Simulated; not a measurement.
**An interface of Zr on Si**

This session takes Si and sets out to relax bulk Zr, strain Zr to the base's plane, then build the interface, and read its line-up and energy.

Program: an electronic-structure code. Level of theory: DFT PBE, scalar-relativistic, plane waves, PAW. These are calculated values, not measurements.

2 further runs of the same task are left out: 2 that didn't finish.

**Experimental background.**

A printed reference work, data compilation reports, for a bulk crystal of Zr at 298.15 K: lattice constant a 3.232 Å; lattice constant c 5.147 Å.

How close the calculation comes is told below.

### 1 The structure to begin with

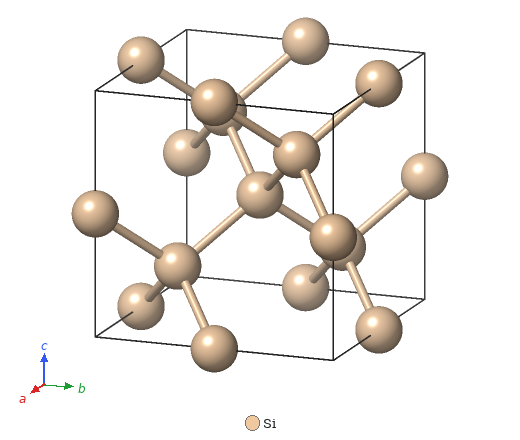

Start, viewed slightly off an axis; silicon light orange. The cell drawn here is the conventional one.

Structure file:

```cif
data_structure
_symmetry_space_group_name_H-M 'Fd-3m:1'
_symmetry_Int_Tables_number 227
_cell_length_a 5.4701
_cell_length_b 5.4701
_cell_length_c 5.4701
_cell_angle_alpha 90.000
_cell_angle_beta 90.000
_cell_angle_gamma 90.000
_cell_volume 163.68
loop_
_atom_site_label
_atom_site_type_symbol
_atom_site_symmetry_multiplicity
_atom_site_Wyckoff_symbol
_atom_site_fract_x
_atom_site_fract_y
_atom_site_fract_z
_atom_site_occupancy
Si1 Si 8 a 0.25000 0.25000 0.25000 1
```

It goes back to an entry of the Materials Project.

This cell was relaxed beforehand with the same method: volume 20.46 Å³/atom, gap on the mesh 0.65 eV.

### 2 The film's bulk: Zr

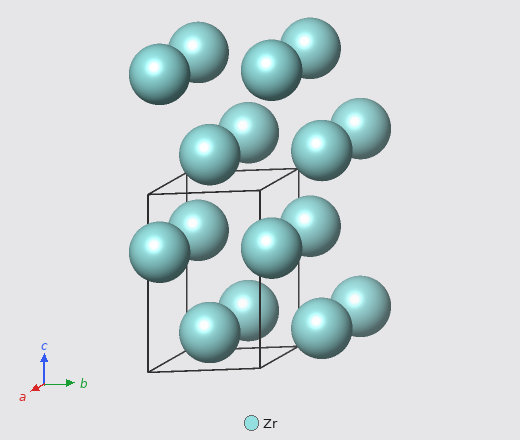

Bulk Zr as given (zirconium light teal).

### 3 Probe: one point at the start (Zr)

input.yaml

```yaml
crystal:
  lattice:
    - [3.23923141, 0.0, 0.0]
    - [-1.61961571, 2.80525669, 0.0]
    - [0.0, 0.0, 5.17222]
  atoms:
    - { symbol: Zr, position: [0.33333333, 0.66666667, 0.25] }
    - { symbol: Zr, position: [0.66666667, 0.33333333, 0.75] }
basis:
  ecutwfc: 420
kpoints:
  mp_grid: { grid: [6, 6, 4] }
hamiltonian:
  xc: pbe
scf:
  occupations: { method: gaussian, width: 0.1 }
output:
  forces: true
  stress: true
  eigenvalues: true
```

On the command line:

```console
> dft run input.yaml --threads 8 --pin off --max-ram 20480MiB --backend cpu --events-out ev --progress --plain --runs-dir out
```

What it wrote (excerpt; [...] marks lines left out):

```text
[...]
SCF converged after 6 iterations
Free energy (F): -8367.667879 eV
[...]
E sigma→0 (E₀):  -8367.661579 eV
Entropy (-TS):   -0.012601 eV (-6.301 meV/atom)
Fermi energy:    13.907654 eV
[...]
--- Forces (eV/Å), atoms counted from 1 ---
  atom   1  Zr    -0.00000000    -0.00000000     0.00000000
  atom   2  Zr     0.00000000     0.00000000    -0.00000000
[...]
--- Stress (GPa, compression-positive) ---
       -0.840219      -0.000000       0.000000
        0.000000      -0.840219       0.000000
        0.000000       0.000000      -0.186744
  P = ⅓ Tr σ = -0.6224 GPa (-6.224 kbar)
--- Band table (eV; the first three rows and the last of 21) ---
  k-point 0: bands = ["-34.9790", "-34.8314", "-13.4965", "-12.6435", "-12.6435", "-12.5233", "-12.5074", "-12.5074", "8.2234", "10.8506", "14.7251", "14.7251", "14.8413", "14.9709", "15.4035", "15.4035"]
[...]
```

Wall time 0.51 s (8 threads of Intel Xeon Platinum 8488C (Sapphire Rapids), shared host); peak memory 0.38 GiB.

From the probe: pressure -0.6 GPa, largest force 0.00 eV/Å, gap on this mesh none (metal). By this gap the next run takes a mesh of 12×12×8.

### 4 Relaxing cell and atoms (Zr)

input.yaml: that of step 3 with these lines changed.

```diff
@@ -11,3 +11,3 @@
 kpoints:
-  mp_grid: { grid: [6, 6, 4] }
+  mp_grid: { grid: [12, 12, 8] }
 hamiltonian:
@@ -20 +20,6 @@
   eigenvalues: true
+relax:
+  adjacent_minimum: "off"
+  f_tol: 0.005
+  max_steps: 80
+  cell: { stress_tol: 0.05 }
```

On the command line:

```console
> dft run input.yaml --threads 8 --pin off --max-ram 20480MiB --backend cpu --events-out ev --progress --plain --runs-dir out
```

What it wrote (excerpt; [...] marks lines left out):

```text
Warning: RAYON_NUM_THREADS=8 ignored (pool sized by the plan → 8); use --threads N
[...]
Pseudopotentials: kind: paw
Pseudopotential: Zr, paw, valence charge 12, recommended cutoff 420 eV (normal), Zr.paw
Functional definition: PBE
[...]
Crystal: 2 atoms, lattice volume = 46.999 Å³
Basis set: ecut = 420 eV, 941 PW (Γ), exchange–correlation on 48×48×72 points (8 copies of the dense FFT grid, shifted against one another)
[...]
  F+E_penalty+E_count = -8367.67437251 eV   max|allowed force component| = 5.551e-17 eV/Å   (the final SCF, on the basis selected at the relaxed cell)
  cell:  # Å, volume = 46.8004 Å³
    - [3.234480838748123, 2.882517757656609e-9, 1.4809388438599979e-28]
    - [-1.617240421870395, 2.8011425729686144, 1.43912742275125e-19]
    - [6.9007076143640086e-34, 2.6534055400835155e-19, 5.16546559002158]
  atoms:
    - { symbol: Zr, position: [0.33333333333333337, 0.6666666666666667, 0.24999999999999997] }
    - { symbol: Zr, position: [0.6666666666666667, 0.33333333333333337, 0.75] }
```

Run time: 3.1 s. Hardware: 8 threads of Intel Xeon Platinum 8488C (Sapphire Rapids), shared host; peak memory 0.47 GiB.

The steps of the relaxation:

```csv
step,energy from step 1 (eV/cell),largest force component (eV/Å),pressure (GPa),volume (Å³)
1,0.0000,0.0000,-0.40,47.00
2,0.0000,0.0000,0.45,46.58
3,-0.0003,0.0000,0.00,46.80
4,-0.0002,0.0000,0.00,46.80
```

Step 1 is the start. Step 4 repeats the geometry before it on a plane-wave basis chosen anew for that cell, so its energy need not be comparable with the rows above. Step 2 was tried and not accepted.

|  | before | after | change |
| --- | --- | --- | --- |
| a (Å) | 3.239 | 3.234 | -0.1 % |
| b (Å) | 3.239 | 3.234 | -0.1 % |
| c (Å) | 5.172 | 5.165 | -0.1 % |
| volume (Å³/atom) | 23.50 | 23.40 | -0.4 % |
| shortest distance (Å) | 3.191 | 3.187 | -0.1 % |
| space group (0.01 Å) | P6_3/mmc | P6_3/mmc | same |

Forces and stress were held to the start's 24 operations: a distortion of lower symmetry was not tested.

### 5 Changed: ecutrho_ratio 4, mp_grid.shift [0.5, 0.5, 0.5]

input.yaml

```yaml
crystal:
  lattice:
    - [3.2344808387, 2.9e-09, 0.0]
    - [-1.6172404219, 2.801142573, 0.0]
    - [0.0, 0.0, 5.16546559]
  atoms:
    - { symbol: Zr, position: [0.3333333333, 0.6666666667, 0.25] }
    - { symbol: Zr, position: [0.6666666667, 0.3333333333, 0.75] }
basis:
  ecutwfc: 420
  ecutrho_ratio: 4
kpoints:
  mp_grid: { grid: [12, 12, 8], shift: [0.5, 0.5, 0.5] }
hamiltonian:
  xc: pbe
scf:
  occupations: { method: gaussian, width: 0.1 }
output:
  forces: true
  eigenvalues: true
  stress: true
```

On the command line:

```console
> dft run input.yaml --threads 8 --pin off --max-ram 20480MiB --backend cpu --events-out ev --progress --plain --runs-dir out
```

What it wrote (excerpt; [...] marks lines left out):

```text
Warning: crystal.symmetry: narrowed to the stabiliser of the k-point mesh — unitary ops 24 → 8; excluded 16 operations that carry a point of the 12×12×8 mesh (shift [0.5, 0.5, 0.5]) off the mesh (the run samples exactly the mesh kpoints.mp_grid names, as under crystal.symmetry.detect: [...]
Warning: RAYON_NUM_THREADS=8 ignored (pool sized by the plan → 8); use --threads N
[...]
[... 3 set-up lines as earlier in the session ...]
[...]
Crystal: 2 atoms, lattice volume = 46.800 Å³
[...]
Fermi energy:    13.932019 eV
[...]
--- Forces (eV/Å), atoms counted from 1 ---
  atom   1  Zr     0.00218872    -0.00126366     0.00000000
  atom   2  Zr    -0.00218872     0.00126366     0.00000000
[...]
--- Stress (GPa, compression-positive) ---
       -0.161312       0.050065       0.000000
        0.050065      -0.103501       0.000000
        0.000000       0.000000       0.086511
  P = ⅓ Tr σ = -0.0594 GPa (-0.594 kbar)
--- Band table (eV; the first three rows and the last of 168) ---
  k-point 0: bands = ["-34.9018", "-34.7580", "-13.4042", "-12.6035", "-12.5825", "-12.4792", "-12.4501", "-12.4405", "8.4618", "11.0398", "14.4143", "14.6835", "14.9018", "15.1339", "15.3523", "15.5669"]
[...]
```

Wall time 1.3 s (8 threads of Intel Xeon Platinum 8488C (Sapphire Rapids), shared host); peak memory 0.49 GiB.

| run | ending | energy change | pressure (GPa) | gap (eV) | force (eV/Å) | cycles | time |
| --- | --- | --- | --- | --- | --- | --- | --- |
| step 4 | converged | 0 | 0.0 | 0.00 | 0.00 | - | 3.1 s |
| variant | converged | -1.7 meV/atom | -0.1 | 0.00 | 0.00 | 6 | 1.3 s |

Changing the k-point mesh moves the energy by -1.7 meV/atom. The energy is not variational in the mesh, so the sign tells nothing.

(Continued in part 2 of 4.)
